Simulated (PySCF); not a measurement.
**One shape, several levels: NF3 (nitrogen trifluoride)**

Wanted: a comparison of 4 runs (BCCD(T)/STO-6G, CCSDT(Q)/STO-6G, NEVPT2(2,2)/STO-6G, QCISD(T)/STO-6G) of NF3 (nitrogen trifluoride). Input form: a Python script.

The calculation is run with PySCF 2.14.0.

6 further runs of the same task are left out: 6 set aside as unsound or not needed.

**What is known from experiment.**

NF₃ is a trigonal pyramid with three equivalent N–F single bonds and a lone pair on nitrogen. Reference works give the bond length as 1.371 Å [4], 1.37 Å [5] and 1.36 ± 0.02 Å [6], and the F–N–F angle as 102.1° [5], 102.3° [7] and 102.5 ± 1.5° [6]. These compiled geometries are a guide rather than a fine test.

The compiled rotational constants are more precise: B₀ = 0.356282 cm⁻¹ for the ¹⁴N species [9], and 10680.96 MHz perpendicular to the symmetry axis, from rotational spectroscopy [10]. After conversion of units they agree to about one part in 10⁵. A bond length of 1.371 Å with an angle of 102.1° reproduces them to about 0.1%, whereas 1.36 Å with 102.5° gives a constant more than 1% too large, though still within the uncertainty of that bond length.

Two compiled fundamentals belong to the N–F stretches: ν₁, the symmetric one, at 1032 cm⁻¹ and ν₃, the degenerate one, at 905 cm⁻¹ [13].

The mean N–F bond energy is compiled as 66.7 kcal/mol [8]. Removing the first fluorine, NF₃ → NF₂ + F, takes 58.4 ± 4.4 kcal/mol [3], a different quantity. This was derived through a thermochemical cycle from the N₂F₄ dissociation enthalpy, measured by mass spectrometry, and literature formation enthalpies, among them −29.7 ± 1.8 kcal/mol for NF₃, quoted from earlier work [3].

For the formation enthalpy of the gas, reference works give a standard value of −132.1 kJ/mol [1], about −32 kcal/mol, and −30.06 ± 0.3 kcal/mol for the ideal gas at 0 K [2]. The gap between these two has the sign and rough size expected for warming from 0 K to room temperature. Putting the standard value into the cycle would raise the first dissociation energy by about 2 kcal/mol, well inside its uncertainty.

A static calculation should give harmonic stretching wavenumbers roughly 20 cm⁻¹ above the fundamentals, an equilibrium rotational constant slightly above B₀, and an atomisation energy larger by the zero-point energy, roughly 6 kcal/mol.

The compiled dipole moments are small and close together: 0.23 D [5], 0.235 D [11] and 0.24 D [12]. Reference works also give a ¹⁴N quadrupole coupling with a magnitude of 7.07 MHz in the gas [14] (the constant along the symmetry axis is negative) and an average ground-state dipole polarizability of 3.62 × 10⁻²⁴ cm³ [15]. The latter is a static value that likely includes a vibrational part, so a purely electronic polarizability should come out clearly lower. The compiled first ionisation energy, 13.2 eV [16], is an old value; the modern one is near 13 eV.

Sources

[1] a printed reference work, on standard thermodynamic data of inorganic substances
[2] a printed reference work, on enthalpies of formation of small gas molecules
[3] "Mass Spectrometric Study of NF2, NF3, N2F2, and N2F4" (1961, doi:10.6028/jres.065A.041)
[4] a printed reference work, on bond lengths, covalent radii and electronegativity differences
[5] a printed reference work, on dipole moments and bond data of small molecules
[6] a printed reference work, on bond lengths and angles of inorganic molecules
[7] a printed reference work, on bond angles and electron pair repulsion in molecules
[8] a printed reference work, on polar covalence and bond energies of gaseous halides
[9] a printed reference work, on rotational constants and geometries of four-atomic molecules
[10] a printed reference work, on rotational energy levels of symmetric rotor molecules
[11] a printed reference work, on permittivity and dipole moments of gases
[12] a printed reference work, on molecular shape and dipole moments of molecules
[13] a printed reference work, on rotational constants, vibrational frequencies and rotation barriers of molecules
[14] a printed reference work, on nuclear quadrupole resonance of inorganic compounds
[15] a printed reference work, on average electric dipole polarizabilities of molecules
[16] a printed reference work, on ionisation energies of atoms and small molecules

The runs below aren't set against these values.

## Step 1: Starting point

NF3 has 4 atoms, charge 0, and is taken as a singlet. As SMILES, `FN(F)F`. Geometry: relaxed at GFN2-xTB.

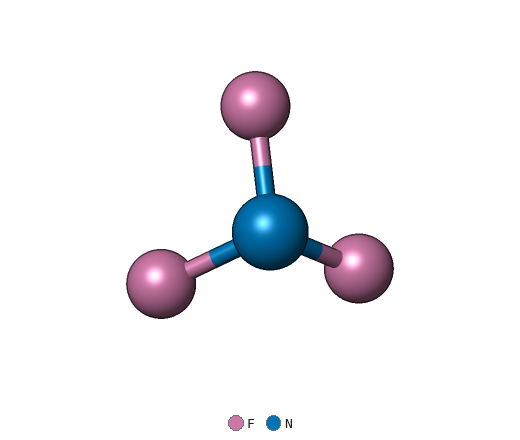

Viewed from a chosen angle; fluorine pink, nitrogen blue.

## Step 2: A single-point energy at BCCD(T)/STO-6G (run 1)

The input, mol.xyz:

```xyz
4
F3N
F      0.623050    -0.000560     1.070480
N      0.341300    -0.071640    -0.257040
F     -0.635810    -1.014280    -0.318110
F     -0.328540     1.086490    -0.495330
```

The input, input.py:

```python
from pyscf import gto, scf, cc
from pyscf.cc.bccd import bccd_kernel_

mol = gto.M(
    atom='mol.xyz',
    basis='sto-6g',
    spin=0,
    verbose=3,
    max_memory=1860,
)

myscf = scf.RHF(mol)
myscf.conv_tol = 1e-10
myscf.kernel()
if not myscf.converged:
    myscf = myscf.newton().run(myscf.mo_coeff, myscf.mo_occ)

mycc = cc.CCSD(myscf, frozen=4).run()
mycc = bccd_kernel_(mycc, diis=True)
e_t = mycc.ccsd_t()
energy = mycc.e_tot + e_t
print('E = %.10f Eh' % energy)
```

On the command line:

```bash
$ OMP_NUM_THREADS=1 python input.py
```

Log:

```text
converged SCF energy = -351.047712898317
E(CCSD) = -351.18840134828  E_corr = -0.1406884499626086
BCCD loop starts.

[... 23 lines left out ...]
CCSD converged
[... 21 lines left out ...]
CCSD converged
[... 20 lines left out ...]
CCSD converged
[... 3 lines left out ...]
******** <class 'pyscf.cc.ccsd.CCSD'> ********
CC2 = 0
CCSD nocc = 13, nmo = 16
frozen orbitals 4
max_cycle = 50
direct = 0
conv_tol = 1e-07
conv_tol_normt = 1e-05
diis_space = 6
diis_start_cycle = 0
diis_start_energy_diff = 1e+09
Init E_corr(CCSD) = -0.14443360416509
cycle = 1  E_corr(CCSD) = -0.144433307545885  dE = 2.96619205e-07  norm(t1,t2) = 7.3113e-06
cycle = 2  E_corr(CCSD) = -0.144433455577556  dE = -1.48031671e-07  norm(t1,t2) = 1.78144e-06
cycle = 3  E_corr(CCSD) = -0.144433440625536  dE = 1.49520202e-08  norm(t1,t2) = 9.29974e-07
CCSD converged
E(CCSD) = -351.1874262175068  E_corr = -0.1444334406255358
BCC iter:    3  E:    -351.187426217507  dE:   -5.857e-08  |t1|:    2.038e-06
CCSD(T) correction = -0.00441887254504173
E = -351.1918450901 Eh
```

Run time: 1.2 s. Hardware: 1 thread of Intel Xeon Platinum 8375C at 2.90GHz (Ice Lake), shared host; peak memory 0.1 GiB.

## Step 3: A single-point energy at CCSDT(Q)/STO-6G (run 2)

The input, calc.py:

```python
from pyscf import gto, cc

mol = gto.M(
    atom='''
F      1.177394    -0.001058     2.022914
N      0.644964    -0.135380    -0.485735
F     -1.201507    -1.916711    -0.601141
F     -0.620851     2.053169    -0.936038
''',
    max_memory=1860,
    unit='bohr',
    basis='sto-6g',
    verbose=4,
)

mf = mol.RHF()
mf.conv_tol = 1e-10
mf.kernel()
if not mf.converged:
    mf = mf.newton().run(mf.mo_coeff, mf.mo_occ)

mycc = cc.CCSDT(mf, frozen=4)
mycc.kernel()
e_bracket, e_q = mycc.ccsdt_q()
energy = mycc.e_tot + e_q
print('E(%s) = %.9f' % ('CCSDT(Q)', energy))
```

On the command line:

```bash
$ OMP_NUM_THREADS=1 python calc.py
```

Log:

```text
PySCF version 2.14.0

[... 56 lines left out ...]
converged SCF energy = -351.047712925894
[... 16 lines left out ...]
WARN: A large `blksize` is being used, which may cause large memory consumption
[... 12 lines left out ...]
Init t2, MP2 energy = -351.152522769924  E_corr(MP2) -0.104809844030
[... 16 lines left out ...]
RCCSDT converged
[... 5 lines left out ...]
E(CCSDT(Q)) = -351.193386694
```

It took 9.6 s on 1 thread of Intel Xeon Platinum 8375C at 2.90GHz (Ice Lake), shared host; peak memory 0.12 GiB.

Run 3 isn't shown in full; the table further down has it.

## Step 4: A single-point energy at QCISD(T)/STO-6G (run 4)

The input, calc.py:

```python
from pyscf import gto, scf, cc

molecule = gto.M(
    atom='''
F      1.177394    -0.001058     2.022914
N      0.644964    -0.135380    -0.485735
F     -1.201507    -1.916711    -0.601141
F     -0.620851     2.053169    -0.936038
''',
    max_memory=1860,
    unit='bohr',
    charge=0,
    verbose=4,
    spin=0,
    basis='sto-6g',
)

hf = scf.RHF(molecule)
hf.conv_tol = 1e-10
hf.kernel()
if not hf.converged:
    hf = hf.newton().run(hf.mo_coeff, hf.mo_occ)

mycc = cc.QCISD(hf, frozen=4)
mycc.kernel()
e_t = mycc.qcisd_t()
e_final = mycc.e_tot + e_t
print('E = %.10f Eh' % e_final)
```

On the command line:

```bash
$ OMP_NUM_THREADS=1 python calc.py
```

Log:

```text
PySCF version 2.14.0

[... 56 lines left out ...]
converged SCF energy = -351.047712925894
[... 11 lines left out ...]
Init t2, MP2 energy = -351.152522769924  E_corr(MP2) -0.104809844030002
[... 11 lines left out ...]
QCISD converged
[... 2 lines left out ...]
E = -351.1925526222 Eh
```

It took 1.1 s on 1 thread of Intel Xeon Platinum 8375C at 2.90GHz (Ice Lake), shared host; peak memory 0.1 GiB.

## Step 5: Overview of the runs

```tsv
run	level	frozen core orbitals	active selection	energy (Eh)	correlation energy (mEh)	wall time
1	BCCD(T)/STO-6G	4	–	-351.191845	-144.1	1.2 s
2	CCSDT(Q)/STO-6G	4	–	-351.193387	-145.7	9.6 s
3	NEVPT2(2,2)/STO-6G	–	mp2 natural orbitals	-351.161782	–	1.2 s
4	QCISD(T)/STO-6G	4	–	-351.192553	-144.8	1.1 s
```

## Step 6: Results

| quantity | value |
| --- | --- |
| run 4: total energy | -351.19255 Eh |
| run 4: dipole moment (Hartree–Fock density) | 0.40 D |
| run 4: HOMO energy (Hartree–Fock orbitals) | -10.83 eV |
| run 4: LUMO energy (Hartree–Fock orbitals) | 12.47 eV |
| run 4: HOMO–LUMO gap (Hartree–Fock orbitals) | 23.29 eV |
| run 4: correlation energy (4 core orbitals frozen) | -144.8 mEh |
| run 4: (T) correction | -3.17 mEh |
| run 4: T1 diagnostic | 0.012 |

**Reading.** In runs 1, 2, 3, 4 the basis is minimal, so the values are rough. All runs together took 13 s, the longest 9.6 s.
